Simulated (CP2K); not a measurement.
# S2 (sulfur dimer) at UBLYP-D3(BJ)/DZVP-MOLOPT-SR-GTH (core potential)

What is the vertical ionisation energy of S2 (sulfur dimer) at UBLYP-D3(BJ)/DZVP-MOLOPT-SR-GTH (core potential)? 

The results are computed with CP2K 2026.2.

7 further runs of the same task are left out: 5 that didn't finish, 2 set aside as unsound or not needed.

**Experimental background.**

Reference works put the equilibrium bond length of gaseous S₂ at 1.889 Å [7] and, rounded, 1.89 Å [8]. The harmonic stretching constant is 725.68 cm⁻¹ for ³²S₂ [7], with 725.6 cm⁻¹ also tabulated [8]; both are harmonic constants, not observed fundamentals. For dissociation into two sulfur atoms, compilations give 102.6 kcal/mol at 298 K [4], a figure that recurs as the S–S bond energy [5], and a D₀ of 4.38 eV [6]. D₀ is counted from the lowest vibrational level to ground-state atoms. A well depth calculated without spin-orbit coupling should therefore exceed it by about 0.09 eV, half from zero-point energy and half from the spin-orbit splitting of the atoms. The compiled enthalpy of formation of the gas is 30.80 ± 0.2 kcal/mol at 0 K [1] and 31.02 kcal/mol at 298.15 K, the latter relative to rhombic sulfur [2]; a third table has 129.03 kJ/mol [3], which falls between them. These enthalpies involve the solid element as well as the molecule, so the dissociation energy is the more direct comparison for a molecular calculation.

The first ionisation energy is compiled as 9.36 eV [9] and 9.4 eV [8], while a photoelectron value of 9.38 eV is quoted from earlier work [10]. The compiled electron affinity is 1.66 eV [11]. Double ionisation was measured by electron-ion coincidence spectroscopy on an effusive vapour from heated HgS, with ion selection used to exclude mercury contamination [10]. Spectra taken at photon energies of 40.81 and 90 eV were very similar and place vertical double ionisation at 27.3 ± 0.8 eV, leading to the ¹Σg⁺ state formed by removing the two outermost πg electrons [10]. By comparison with calculations, the next two dication states were assigned as 1 ³Σu⁺, a weak shoulder with an energy of 28.8 ± 0.8 eV, and 1 ³Δu, a stronger peak near 30.0 ± 0.8 eV [10]. In the charge-separated channel, which yields S⁺ + S⁺, the most prominent feature lies at 30.9 ± 0.8 eV and was identified as 1 ³Πg [10]. The error ranges of neighbouring dication states overlap.

Sources

[1] a printed reference work, on enthalpies of formation of small gas molecules
[2] a printed reference work, on heats and free energies of formation of compounds
[3] a printed reference work, on thermochemical and exergy tables of inorganic chemicals
[4] a printed reference work, on bond dissociation energies of gaseous molecules
[5] a printed reference work, on lone pairs, electronegativity and diatomic bond energies
[6] a printed reference work, on spectroscopic constants of diatomic molecules
[7] a printed reference work, on spectroscopic constants of diatomic molecules
[8] a printed reference work, on atomic polarizabilities and spectroscopic constants of diatomic molecules
[9] a printed reference work, on ionic radii, ionisation potentials and electron affinities
[10] "An experimental and theoretical characterization of the electronic structure of doubly ionised disulfur" (2022, doi:10.1038/s41598-022-16327-8)
[11] a printed reference work, on molecular dipole moments, polarizabilities and electron affinities

This is context; the session makes no direct comparison.

### 1 The molecule

S2 has 2 atoms, charge 0, and is taken as a triplet. As SMILES, `S=S`. The bond length is the measured one.

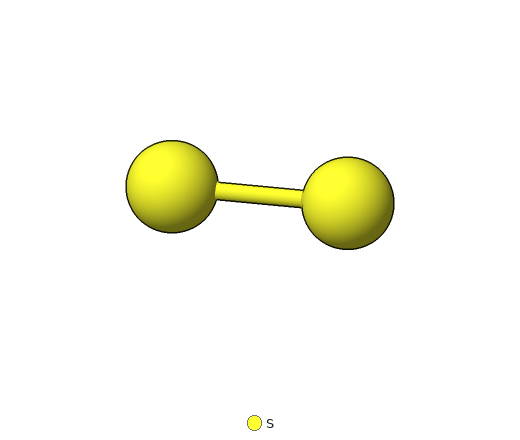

The structure, seen from a chosen angle (sulfur yellow).

### 2 The energy at UBLYP-D3(BJ)/DZVP-MOLOPT-SR-GTH (core potential)

qs.inp reads:

```
&GLOBAL
 PROJECT qs
 RUN_TYPE ENERGY
 PRINT_LEVEL MEDIUM
&END GLOBAL
&FORCE_EVAL
 METHOD QUICKSTEP
 &DFT
  BASIS_SET_FILE_NAME BASIS_MOLOPT
  POTENTIAL_FILE_NAME GTH_POTENTIALS
  MULTIPLICITY 3
  UNRESTRICTED_KOHN_SHAM T
  &QS
   METHOD GPW
   EPS_DEFAULT 1.0E-10
  &END QS
  # real-space grids
  &MGRID
   CUTOFF 400
   REL_CUTOFF 50
   NGRIDS 4
  &END MGRID
  # no periodic images
  &POISSON
   PERIODIC NONE
   POISSON_SOLVER MULTIPOLE
  &END POISSON
  &SCF
   SCF_GUESS ATOMIC
   EPS_SCF 1.0E-06
   MAX_SCF 30
   &OT
    MINIMIZER CG
    PRECONDITIONER FULL_SINGLE_INVERSE
   &END OT
   &OUTER_SCF
    EPS_SCF 1.0E-06
    MAX_SCF 5
   &END OUTER_SCF
  &END SCF
  # exchange and correlation
  &XC
   &XC_FUNCTIONAL BLYP
   &END XC_FUNCTIONAL
   &VDW_POTENTIAL
    POTENTIAL_TYPE PAIR_POTENTIAL
    &PAIR_POTENTIAL
     TYPE DFTD3(BJ)
     PARAMETER_FILE_NAME dftd3.dat
     REFERENCE_FUNCTIONAL BLYP
     R_CUTOFF 15
    &END PAIR_POTENTIAL
   &END VDW_POTENTIAL
  &END XC
  &PRINT
   &MOMENTS
    PERIODIC F
    REFERENCE COM
    MAX_MOMENT 1
   &END MOMENTS
   &MO_CUBES
    NLUMO 1
    NHOMO -1
    WRITE_CUBE F
   &END MO_CUBES
   &HIRSHFELD OFF
   &END HIRSHFELD
  &END PRINT
 &END DFT
 &SUBSYS
  &CELL
   ABC 7 7 8.9
   PERIODIC NONE
  &END CELL
  &COORD
   S      0.000000     0.000000     0.000000
   S      0.000000     0.000000     1.889200
  &END COORD
  &TOPOLOGY
   &CENTER_COORDINATES
   &END CENTER_COORDINATES
  &END TOPOLOGY
  &KIND S
   BASIS_SET DZVP-MOLOPT-SR-GTH-q6
   POTENTIAL GTH-BLYP-q6
  &END KIND
 &END SUBSYS
&END FORCE_EVAL
```

On the command line:

```sh
$ OMP_NUM_THREADS=1 cp2k.psmp -i qs.inp -o qs.out
```

Standard output:

```text
CP2K| version string:                                       CP2K version 2026.2
[...]
 GLOBAL| Method name                                                        CP2K
[...]
 GLOBAL| Run type                                                         ENERGY
[...]
 DFT| Spin unrestricted (spin-polarized) Kohn-Sham calculation               UKS
 DFT| Multiplicity                                                             3
[...]
 DFT| Charge                                                                   0
[...]
 FUNCTIONAL| BECKE88:
 FUNCTIONAL| LYP:
[...]
 QS| Method:                                                                 GPW
[...]
 QS| Density cutoff [a.u.]:                                                200.0
[...]
 QS| Relative density cutoff [a.u.]:                                        25.0
[...]
                             - Atoms:                                          2
[...]
                             - Spherical basis functions:                     26
[...]
 Number of electrons:                                                          7
[...]
     1 OT CG       0.80E-01    0.7     0.13098432       -19.6938387735 -1.97E+01
[...]
    25 OT CG       0.22E+00    0.7     0.00000063       -20.2984105645 -5.71E-11
  *** SCF run converged in    25 steps ***
[...]
  Overlap energy of the core charge distribution:               0.00000001864720
  Self energy of the core charge distribution:                -48.35910716123627
  Core Hamiltonian energy:                                     10.87716572059882
  Hartree energy:                                              21.56735965906493
  Exchange-correlation energy:                                 -4.38066003633141
  Dispersion energy:                                           -0.00316876524658
  Total energy:                                               -20.29841056450330
[...]
                     Mulliken Population Analysis
 #  Atom  Element  Kind  Atomic population (alpha,beta) Net charge  Spin moment
       1     S        1         3.500000     2.500001    -0.000002     0.999999
       2     S        1         3.500000     2.499999     0.000002     1.000001
 # Total charge and spin        7.000000     5.000000     0.000000     2.000000
[...]
  Dipole moment [Debye]
    X= -0.6335437E-05 Y=  0.1753167E-06 Z=  0.1493747E-04  Total=      0.0000162
[...]
 HOMO - LUMO gap [eV] :    3.766687
 ENERGY| Total FORCE_EVAL ( QS ) energy [hartree]            -20.298410564503303
[...]
```

Wall time 27 s (1 thread of Arm Neoverse V2, shared host); peak memory 0.56 GiB.

### 3 The doublet cation, same level

calc.inp reads:

```
&GLOBAL
    PROJECT_NAME calc
    RUN_TYPE ENERGY
    PRINT_LEVEL MEDIUM
&END GLOBAL

&FORCE_EVAL
    METHOD QS
    &DFT
        BASIS_SET_FILE_NAME BASIS_MOLOPT
        POTENTIAL_FILE_NAME GTH_POTENTIALS
        CHARGE 1
        MULTIPLICITY 2
        LSD T
        &QS
            METHOD GPW
            EPS_DEFAULT 1.0E-10
        &END QS
        &MGRID
            CUTOFF 400
            REL_CUTOFF 50
            NGRIDS 4
        &END MGRID
        &POISSON
            PERIODIC NONE
            POISSON_SOLVER MULTIPOLE
        &END POISSON
        &SCF
            SCF_GUESS ATOMIC
            EPS_SCF 1.0E-06
            MAX_SCF 30
            &OT ON
                MINIMIZER DIIS
                PRECONDITIONER FULL_ALL
            &END OT
            &OUTER_SCF
                EPS_SCF 1.0E-06
                MAX_SCF 10
            &END OUTER_SCF
        &END SCF
        &XC
            &XC_FUNCTIONAL BLYP
            &END XC_FUNCTIONAL
            &VDW_POTENTIAL
                POTENTIAL_TYPE PAIR_POTENTIAL
                &PAIR_POTENTIAL
                    TYPE DFTD3(BJ)
                    PARAMETER_FILE_NAME dftd3.dat
                    REFERENCE_FUNCTIONAL BLYP
                    R_CUTOFF 15
                &END PAIR_POTENTIAL
            &END VDW_POTENTIAL
        &END XC
        &PRINT
            &MOMENTS
                PERIODIC F
                REFERENCE COM
                MAX_MOMENT 1
            &END MOMENTS
            &MO_CUBES
                NLUMO 1
                NHOMO -1
                WRITE_CUBE F
            &END MO_CUBES
            &HIRSHFELD OFF
            &END HIRSHFELD
        &END PRINT
    &END DFT
    &SUBSYS
        &CELL
            ABC [angstrom] 7 7 8.9
            PERIODIC NONE
        &END CELL
        &COORD
            UNIT bohr
            S      0.0000000     0.0000000     0.0000000
            S      0.0000000     0.0000000     3.5700706
        &END COORD
        &TOPOLOGY
            &CENTER_COORDINATES
            &END CENTER_COORDINATES
        &END TOPOLOGY
        &KIND S
            BASIS_SET DZVP-MOLOPT-SR-GTH-q6
            POTENTIAL GTH-BLYP-q6
        &END KIND
    &END SUBSYS
&END FORCE_EVAL
```

On the command line:

```sh
$ OMP_NUM_THREADS=1 cp2k.psmp -i calc.inp -o calc.out
```

Standard output:

```text
CP2K| version string:                                       CP2K version 2026.2
[...]
 GLOBAL| Method name                                                        CP2K
[...]
 GLOBAL| Run type                                                         ENERGY
[...]
 DFT| Spin unrestricted (spin-polarized) Kohn-Sham calculation               UKS
 DFT| Multiplicity                                                             2
[...]
 DFT| Charge                                                                   1
[...]
 FUNCTIONAL| BECKE88:
 FUNCTIONAL| LYP:
[...]
 QS| Method:                                                                 GPW
[...]
 QS| Density cutoff [a.u.]:                                                200.0
[...]
 QS| Relative density cutoff [a.u.]:                                        25.0
[...]
                             - Atoms:                                          2
[...]
                             - Spherical basis functions:                     26
[...]
 Number of electrons:                                                          6
[...]
     1 OT DIIS     0.15E+00    0.7     0.19778672       -19.2269547934 -1.92E+01
[...]
    18 OT DIIS     0.15E+00    0.7     0.00000076       -19.9678899439  8.28E-09
  *** SCF run converged in    18 steps ***
[...]
  Overlap energy of the core charge distribution:               0.00000001864721
  Self energy of the core charge distribution:                -48.35910716123627
  Core Hamiltonian energy:                                     10.38017374527787
  Hartree energy:                                              22.05028410157345
  Exchange-correlation energy:                                 -4.03607188292926
  Dispersion energy:                                           -0.00316876524698
  Total energy:                                               -19.96788994391399
[...]
                     Mulliken Population Analysis
 #  Atom  Element  Kind  Atomic population (alpha,beta) Net charge  Spin moment
       1     S        1         2.996385     2.503727     0.499888     0.492658
       2     S        1         3.003615     2.496273     0.500112     0.507342
 # Total charge and spin        6.000000     5.000000     1.000000     1.000000
[...]
  Dipole moment [Debye]
    X=  0.4982062E-03 Y=  0.2541197E-02 Z= -0.1321527E-02  Total=      0.0029073
[...]
 HOMO - LUMO gap [eV] :    2.904013
 ENERGY| Total FORCE_EVAL ( QS ) energy [hartree]            -19.967889943913988
[...]
```

It took 98 s on 1 thread of Arm Neoverse V2, shared host; peak memory 0.56 GiB.

### 4 Summary of results

Level: UBLYP-D3(BJ)/DZVP-MOLOPT-SR-GTH (core potential).

```
                                          quantity         value
                          triplet S2: total energy  -20.29841 Eh
                         triplet S2: dipole moment        0.00 D
    triplet S2: HOMO energy (highest over α and β)      -5.14 eV
     triplet S2: LUMO energy (lowest over α and β)      -3.84 eV
                     triplet S2: dispersion energy  -8.32 kJ/mol
                                  triplet S2: ⟨S²⟩         2.004
                      doublet cation: total energy  -19.96789 Eh
doublet cation: HOMO energy (highest over α and β)     -12.97 eV
 doublet cation: LUMO energy (lowest over α and β)     -12.85 eV
                 doublet cation: dispersion energy  -8.32 kJ/mol
                              doublet cation: ⟨S²⟩         0.753
vertical ionisation energy (to the doublet cation)      8.994 eV
```

Removing an electron at fixed nuclei costs 8.99 eV (207 kcal/mol).
